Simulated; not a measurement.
**Pt: relaxation and set-up runs**

Aim: relax Pt, then run the references that a scan would need.

The COD entry's cell or inner coordinates are ideal or old and differ from later refinements, so a difference from it is no clean test against experiment.

Method: DFT PBEsol, scalar-relativistic, plane waves, PAW.

1 further run of the same task is left out (it didn't finish).

**What was measured.**

From a printed reference work, textbook, for a bulk crystal of Pt at 300 K: lattice constant a 3.9239 Å.

The results are compared with them further down.

### Step 1. The structure to begin with

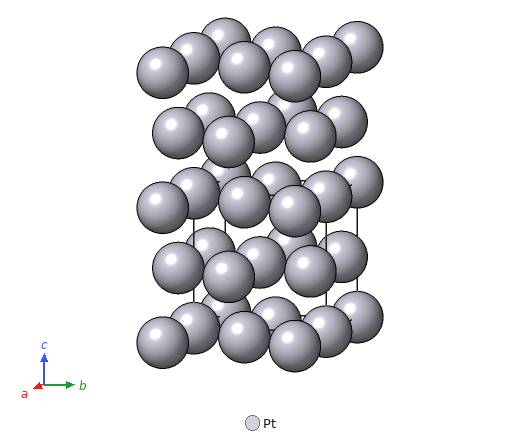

Start, viewed slightly off an axis; platinum light grey. 2×1×2 cells are drawn. Atoms on the faces are drawn again on the opposite ones. The cell drawn here is the conventional one.

Structure file:

```
CELL_PARAMETERS angstrom
0.00000 1.95790 1.95790
1.95790 0.00000 1.95790
1.95790 1.95790 0.00000
ATOMIC_POSITIONS crystal
Pt 0.00000 0.00000 0.00000
```

Source of the structure: the Crystallography Open Database.

### Step 2. Probe: one point at the start

The input, input.yaml:

```yaml
crystal:
  lattice:
    - [0.0, 1.9579, 1.9579]
    - [1.9579, 0.0, 1.9579]
    - [1.9579, 1.9579, 0.0]
  atoms:
    - { symbol: Pt, position: [0.0, 0.0, 0.0] }
basis:
  ecutwfc: 420
kpoints:
  mp_grid: { grid: [8, 8, 8] }
hamiltonian:
  xc: pbesol
scf:
  occupations: { method: gaussian, width: 0.1 }
output:
  forces: true
  stress: true
  eigenvalues: true
```

Run with:

```
dft run input.yaml --threads 1 --pin off --max-ram 3072MiB --backend cpu --events-out ev --progress --plain --runs-dir out
```

Output, cut to the lines that bear on the results:

```text
[...]
SCF converged after 6 iterations
Free energy (F): -12383.812832 eV
[...]
E sigma→0 (E₀):  -12383.808458 eV
Entropy (-TS):   -0.008748 eV (-8.748 meV/atom)
Fermi energy:    23.307326 eV
[...]
--- Forces (eV/Å), atoms counted from 1 ---
  atom   1  Pt    -0.00000000     0.00000000     0.00000000
[...]
--- Stress (GPa, compression-positive) ---
       -0.089997       0.000000      -0.000000
       -0.000000      -0.089997       0.000000
       -0.000000       0.000000      -0.089997
  P = ⅓ Tr σ = -0.0900 GPa (-0.900 kbar)
--- Band table (eV; the first three rows and the last of 29) ---
  k-point 0: bands = ["-75.2582", "-29.1985", "-29.1985", "-29.1985", "13.0143", "19.4994", "19.4994", "19.4994", "21.6940", "21.6940", "37.9252", "42.8819", "42.8819"]
[...]
```

Run time: 0.43 s. Hardware: 1 thread of Intel Xeon 6975P-C (Granite Rapids), shared host; peak memory 0.29 GiB.

From the probe: pressure -0.1 GPa, largest force 0.00 eV/Å, gap on this mesh none (metal). By this gap the next run takes a mesh of 18×18×18.

### Step 3. The relaxation

Edit input.yaml of step 2 so:

```diff
@@ -10,3 +10,3 @@
 kpoints:
-  mp_grid: { grid: [8, 8, 8] }
+  mp_grid: { grid: [18, 18, 18] }
 hamiltonian:
@@ -19 +19,10 @@
   eigenvalues: true
+  write_density: true
+  write_potential: true
+  elf: true
+  volumetric_format: npy
+relax:
+  adjacent_minimum: "off"
+  f_tol: 0.005
+  max_steps: 80
+  cell: { stress_tol: 0.05 }
```

Run with:

```
dft run input.yaml --threads 1 --pin off --max-ram 3072MiB --backend cpu --events-out ev --progress --plain --runs-dir out
```

Output:

```text
Warning: RAYON_NUM_THREADS=1 ignored (pool sized by the plan → 1); use --threads N
Engine: dft, x86_64-unknown-linux-gnu
Pseudopotentials: kind: paw
Pseudopotential: Pt, paw, valence charge 18, recommended cutoff 420 eV (normal), Pt.paw
Functional definition: PBEsol
  exchange = pbesol_x
  correlation = pbesol_c
Crystal: 1 atoms, lattice volume = 15.011 Å³
Basis set: ecut = 420 eV, 283 PW (Γ), exchange–correlation on 40×40×40 points (8 copies of the dense FFT grid, shifted against one another)
Bands: 13, of which v1, the nominal top of the filled ones, is band 9 counted from 1 (8 counted from 0)
Symmetry: 48 space group operations
Space group: Fm-3m (ITA 225), of the structure as read, at distance tolerance 2.5e-5 Å
k-points: 195 of 5832
Non-local potential: Pt, projectors of the file, l = 0: 3, l = 1: 2, l = 2: 2, l = 3: 1
PAW form: soft (Blöchl's): semilocal exchange-correlation on the pseudo side does not see the compensation charge
PAW frozen core: Pt, regenerated for the run's functional, and the local potential with it (the file was generated under x = pbe(κ = 0.804, μ = 0.2195149727645171), c = pbe(β = 0.06672455060314922))
PAW one-centre angular grid: Pt, 590 points (default); XC on 64 Gauss nodes
Initial density: superposition of atomic densities (neutral atoms: chi_scale 0, normalization atom), corrected by the library's trained network
Initial wavefunctions: pseudopotential atomic-orbital guess
Functional: x = pbesol(κ = 0.804, μ = 0.12345679012345678), c = pbesol(β = 0.046)
SCF iter   1: F=—  HF=-12383.823274 eV  |F-HF|=—  |Δ(HF+E_count)|=         —  Δρ=6.88e-3  dr2=5.63e-3  ethr=1.77e-3  ⟨swp⟩=5.0  Hψ=13969  notcnv=0
preconditioner: auto → none  [metal: Δε(μ)=0.005 eV  Ē_g=14.228 eV  σ=0.100 eV  W_gap=0.03  n_scr=8 (ndim 8)  ℏωp=30.3 eV  f_vac=0.000  D(μ)=2.10/eV (n_scr^D=26)  sad-step TF]
SCF iter   2: F=—  HF=-12383.821726 eV  |F-HF|=—  |Δ(HF+E_count)|=   1.55e-3  Δρ=3.15e-3  dr2=1.08e-3  ethr=3.13e-5  ⟨swp⟩=1.3  Hψ=4261  notcnv=0
SCF iter   3: F=—  HF=-12383.821484 eV  |F-HF|=—  |Δ(HF+E_count)|=   2.42e-4  Δρ=3.90e-4  dr2=8.94e-6  ethr=5.99e-6  ⟨swp⟩=2.0  Hψ=3441  notcnv=0
SCF iter   4: F=—  HF=-12383.821490 eV  |F-HF|=—  |Δ(HF+E_count)|=   6.37e-6  Δρ=7.29e-5  dr2=2.04e-7  ethr=4.97e-8  ⟨swp⟩=2.6  Hψ=4185  notcnv=0
iter 5 did not close the SCF: its close was put off for the readings that it lacked (scf_convergence_deferred on its scf_iter line)
SCF iter   5: F=-12383.821490 eV  HF=-12383.821490 eV  |F-HF|=5.83e-9  |Δ(HF+E_count)|=   1.17e-7  Δρ=8.76e-6  dr2=9.51e-9  ethr=1.13e-9  ⟨swp⟩=2.5  Hψ=4274  notcnv=0
SCF iter   6: F=-12383.821490 eV  HF=-12383.821490 eV  |F-HF|=3.64e-12  |Δ(HF+E_count)|=   1.89e-9  Δρ=6.71e-7  dr2=2.03e-11  ethr=5.28e-11  ⟨swp⟩=4.7  Hψ=12251  notcnv=0
SCF 1 converged in 6 iterations: F = -12383.821490 eV  dr2 = 2.03e-11
relax step   1: F+E_penalty+E_count = -12383.82149018 eV  Δ(F+E_penalty+E_count) = +0.000e0 eV  max|allowed force component| = 0.000e0 eV/Å  Δτ_max = 0.0000 Å  P = +0.496 GPa  Ω = 15.011 Å³  (6 SCF iters, dr2 threshold 1.00e-7 eV, accepted)
Crystal: 1 atoms, lattice volume = 15.082 Å³
Initial density: handed on by an earlier stage of this run
Initial wavefunctions: those handed on with the density
iter 1 solved again at ethr=5.17e-8 eV; its pass at ethr=3.10e-3 eV (dr2=9.31e-6 eV) is discarded
SCF iter   1: F=—  HF=-12383.821379 eV  |F-HF|=—  |Δ(HF+E_count)|=         —  Δρ=3.52e-4  dr2=1.17e-5  ethr=5.17e-8  ⟨swp⟩=2.0  Hψ=16132  notcnv=0
preconditioner: auto → none  [metal: Δε(μ)=0.012 eV  Ē_g=14.205 eV  σ=0.100 eV  W_gap=0.07  n_scr=8 (ndim 8)  ℏωp=30.2 eV  f_vac=0.000  D(μ)=2.13/eV (n_scr^D=26)]
SCF iter   2: F=—  HF=-12383.821377 eV  |F-HF|=—  |Δ(HF+E_count)|=   2.51e-6  Δρ=1.67e-4  dr2=1.38e-6  ethr=5.17e-8  ⟨swp⟩=2.0  Hψ=3485  notcnv=0
SCF iter   3: F=—  HF=-12383.821377 eV  |F-HF|=—  |Δ(HF+E_count)|=   6.86e-8  Δρ=6.32e-5  dr2=2.20e-7  ethr=7.67e-9  ⟨swp⟩=2.1  Hψ=4328  notcnv=0
SCF iter   4: F=-12383.821377 eV  HF=-12383.821377 eV  |F-HF|=3.18e-10  |Δ(HF+E_count)|=   2.28e-8  Δρ=3.81e-6  dr2=5.58e-10  ethr=5.56e-10  ⟨swp⟩=6.7  Hψ=11746  notcnv=0
SCF 2 converged in 4 iterations: F = -12383.821377 eV  dr2 = 5.58e-10
relax step   2: F+E_penalty+E_count = -12383.82137689 eV  Δ(F+E_penalty+E_count) = +1.133e-4 eV  max|allowed force component| = 0.000e0 eV/Å  Δτ_max = 0.0000 Å  P = -0.868 GPa  Ω = 15.082 Å³  energy of the carried Pulay correction = -2.854e-5 eV  (4 SCF iters, dr2 threshold 1.00e-7 eV, rejected (line search))
Crystal: 1 atoms, lattice volume = 15.037 Å³
iter 1 solved again at ethr=2.24e-8 eV; its pass at ethr=3.10e-3 eV (dr2=4.03e-6 eV) is discarded
SCF iter   1: F=—  HF=-12383.821521 eV  |F-HF|=—  |Δ(HF+E_count)|=         —  Δρ=2.24e-4  dr2=4.77e-6  ethr=2.24e-8  ⟨swp⟩=2.0  Hψ=16140  notcnv=0
preconditioner: auto → none  [metal: Δε(μ)=0.004 eV  Ē_g=14.222 eV  σ=0.100 eV  W_gap=0.02  n_scr=8 (ndim 8)  ℏωp=30.3 eV  f_vac=0.000  D(μ)=2.12/eV (n_scr^D=26)]
SCF iter   2: F=—  HF=-12383.821523 eV  |F-HF|=—  |Δ(HF+E_count)|=   2.56e-6  Δρ=1.05e-4  dr2=5.54e-7  ethr=2.24e-8  ⟨swp⟩=2.0  Hψ=3474  notcnv=0
SCF iter   3: F=—  HF=-12383.821520 eV  |F-HF|=—  |Δ(HF+E_count)|=   3.55e-6  Δρ=4.02e-5  dr2=8.87e-8  ethr=3.08e-9  ⟨swp⟩=2.1  Hψ=4334  notcnv=0
SCF iter   4: F=—  HF=-12383.821520 eV  |F-HF|=—  |Δ(HF+E_count)|=   6.96e-9  Δρ=2.30e-6  dr2=2.40e-10  ethr=4.93e-10  ⟨swp⟩=1.1  Hψ=2555  notcnv=0
SCF iter   5: F=-12383.821520 eV  HF=-12383.821520 eV  |F-HF|=3.64e-12  |Δ(HF+E_count)|=  2.49e-10  Δρ=3.28e-7  dr2=5.74e-12  ethr=1.00e-12  ⟨swp⟩=5.3  Hψ=9932  notcnv=0
SCF 3 converged in 5 iterations: F = -12383.821520 eV  dr2 = 5.74e-12
relax step   3: F+E_penalty+E_count = -12383.82151973 eV  Δ(F+E_penalty+E_count) = -2.955e-5 eV  max|allowed force component| = 0.000e0 eV/Å  Δτ_max = 0.0000 Å  P = -0.003 GPa  Ω = 15.037 Å³  energy of the carried Pulay correction = -1.036e-5 eV  (5 SCF iters, accepted)
Initial wavefunctions: pseudopotential atomic-orbital guess (no wavefunctions were taken with the density)
iter 1 solved again at ethr=2.53e-8 eV; its pass at ethr=3.10e-3 eV (dr2=4.56e-6 eV) is discarded
SCF iter   1: F=—  HF=-12383.821528 eV  |F-HF|=—  |Δ(HF+E_count)|=         —  Δρ=4.08e-6  dr2=4.33e-10  ethr=2.53e-8  ⟨swp⟩=2.8  Hψ=20264  notcnv=0
SCF iter   2: F=—  HF=-12383.821529 eV  |F-HF|=—  |Δ(HF+E_count)|=   1.26e-6  Δρ=1.89e-6  dr2=7.76e-11  ethr=2.40e-12  ⟨swp⟩=2.1  Hψ=4353  notcnv=0
SCF iter   3: F=-12383.821529 eV  HF=-12383.821529 eV  |F-HF|=0.00e0  |Δ(HF+E_count)|=  1.82e-11  Δρ=2.39e-7  dr2=2.80e-12  ethr=1.00e-12  ⟨swp⟩=4.1  Hψ=10360  notcnv=0
SCF 4 converged in 3 iterations: F = -12383.821529 eV  dr2 = 2.80e-12
relax step   4: F+E_penalty+E_count = -12383.82152917 eV  Δ(F+E_penalty+E_count) = -9.443e-6 eV  max|allowed force component| = 0.000e0 eV/Å  Δτ_max = 0.0000 Å  P = -0.004 GPa  Ω = 15.037 Å³  stress off target by 3.79e-3 GPa  SCF on the basis re-selected at this cell (its energy is not comparable with the rows above)  (3 SCF iters)
basis re-selected at this cell: Δ(F+E_penalty+E_count) = -9.443e-6 eV, ΔP = -0.001 GPa vs the last step (what re-selecting the basis moved, of the pressure what is left beyond the Pulay correction that the steps carried, after the strain that the cell walked since its last selection, with what the two solves' SCF thresholds leave and, on support functions, any second-order correction that the steps lacked; it is no measure of the basis error at this ecutwfc). This SCF's stress stands 3.79e-3 GPa from its target on what of the cell is left free (relax.cell.stress_tol is 5.00e-2 GPa) and its largest allowed force component is 0.00e0 eV/Å (relax.f_tol is 5.00e-3 eV/Å): within both
SCF converged after 3 iterations
Free energy (F): -12383.821529 eV
Harris-Foulkes:  -12383.821529 eV  (|F-HF|=0.00e0)
Internal energy: -12383.810928 eV  (E = F + TS)
E sigma→0 (E₀):  -12383.816228 eV
Entropy (-TS):   -0.010602 eV (-10.602 meV/atom)
Fermi energy:    23.322179 eV
--- Per-component energies (eV) ---
  E_band       = -130.479424
  E_kinetic    = 638.050255
  E_local      = -1459.163002  (includes V_loc(G=0)·N_el)
  E_nonlocal   = 202.911693
  E_hartree    = 540.634531
  E_xc         = -260.485935
  E_vxc        = -302.605295  (∫ρ·V_xc dr)
  E_paw        = -9316.301611  (= ΣΔE_a)
  E_vpaw       = -290.942403  (= ΣTr[D̂ρ^β])
  E_aug_tail   = 0.000198  (compensation charges beyond the density's cutoff)
  E_ewald      = -2729.744038
  E_core_change = 0.286981  (= ΣΔE_core)
  E_smearing   = -0.010602  (= −TS)
  E_closure    = 0.000000  (closes the sum)
  Σ components = -12383.821529   (vs F -12383.821529, Δ=0.00e0)
--- Forces (eV/Å), atoms counted from 1 ---
  atom   1  Pt    -0.00000000    -0.00000000     0.00000000
  max |Σ_I F_I| component: 3.45e-31 eV/Å
--- Stress (GPa, compression-positive) ---
       -0.003786      -0.000000      -0.000000
       -0.000000      -0.003786      -0.000000
       -0.000000      -0.000000      -0.003786
  P = ⅓ Tr σ = -0.0038 GPa (-0.038 kbar)
--- Band table (eV; the first three rows and the last of 195) ---
  k-point 0: bands = ["-75.2535", "-29.1999", "-29.1999", "-29.1999", "12.9815", "19.4825", "19.4825", "19.4825", "21.6759", "21.6759", "37.8740", "42.8231", "42.8231"]
  k-point 1: bands = ["-75.2525", "-29.2148", "-29.2020", "-29.2020", "13.1070", "19.4257", "19.5329", "19.5329", "21.6472", "21.6472", "38.0687", "42.1552", "43.0136"]
  k-point 2: bands = ["-75.2496", "-29.2574", "-29.2082", "-29.2082", "13.4719", "19.2797", "19.6650", "19.6650", "21.5858", "21.5858", "38.5995", "40.7598", "43.5675"]
  k-point 194: bands = ["-75.2085", "-29.5429", "-29.4953", "-29.3846", "17.5227", "18.2757", "19.1765", "21.3749", "23.8208", "30.4403", "30.8535", "32.2244", "35.3480"]
--- Relaxed structure (3 steps of the walk, 2 accepted, 1 SCFs on fresh bases) ---
  F+E_penalty+E_count = -12383.82152917 eV   max|allowed force component| = 0.000e0 eV/Å   (the final SCF, on the basis selected at the relaxed cell)
  cell:  # Å, volume = 15.0367 Å³
    - [-9.235361809623257e-35, 1.9590303666590676, 1.9590303666590676]
    - [1.9590303666590676, -2.038148813158236e-34, 1.9590303666590676]
    - [1.9590303666590676, 1.9590303666590676, -9.235361809623257e-35]
  atoms:
    - { symbol: Pt, position: [0.0, 0.0, 0.0] }
```

It took 5 s on 1 thread of Intel Xeon 6975P-C (Granite Rapids), shared host; peak memory 0.35 GiB.

Relaxation path:

| step | E - E(step 1) (eV/cell) | largest force component (eV/Å) | pressure (GPa) | volume (Å³) |
| --- | --- | --- | --- | --- |
| 1 | 0.0000 | 0.0000 | 0.50 | 15.01 |
| 2 | 0.0001 | 0.0000 | -0.87 | 15.08 |
| 3 | 0.0000 | 0.0000 | 0.00 | 15.04 |
| 4 | 0.0000 | 0.0000 | 0.00 | 15.04 |

Step 1 is the start. Step 4 repeats the geometry before it on a plane-wave basis chosen anew for that cell, so its energy need not be comparable with the rows above. Step 2 was tried and not accepted.

Lengths and angles in the start's conventional setting:

|  | before | after | change |
| --- | --- | --- | --- |
| a (Å) | 3.916 | 3.918 | +0.1 % |
| b (Å) | 3.916 | 3.918 | +0.1 % |
| c (Å) | 3.916 | 3.918 | +0.1 % |
| volume (Å³/atom) | 15.01 | 15.04 | +0.2 % |
| shortest distance (Å) | 2.769 | 2.770 | +0.1 % |
| space group (0.01 Å) | Fm-3m | Fm-3m | same |

Forces and stress were held to the start's 48 operations: a distortion of lower symmetry was not tested.

Axes a, b and c in the maps are those of this run's conventional cell (a, b, c = 3.918, 3.918, 3.918 Å).

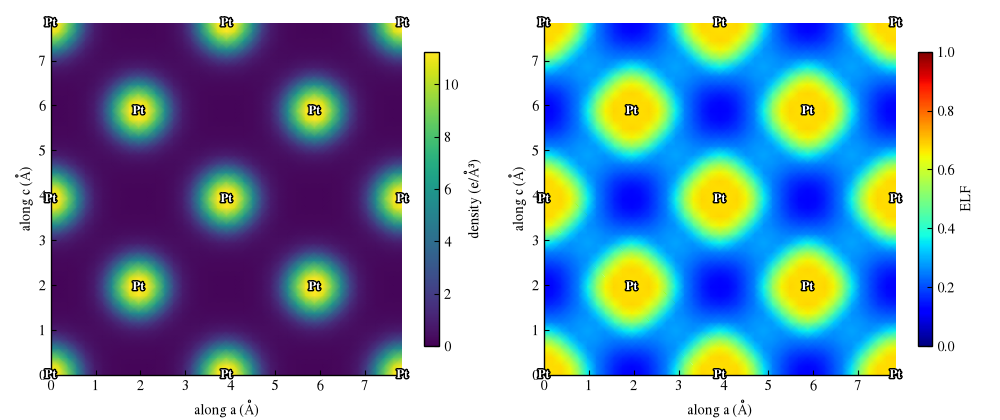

Density (left) and ELF (right) in a lattice plane of the grid's cell (edges 3.92 and 3.92 Å, at 0.000 of the third edge), which holds Pt. Only atoms in the plane are labelled. Both are smooth fields of the valence electrons: close to the nuclei they are not physical.

(Part 1 of 2 ends here.)
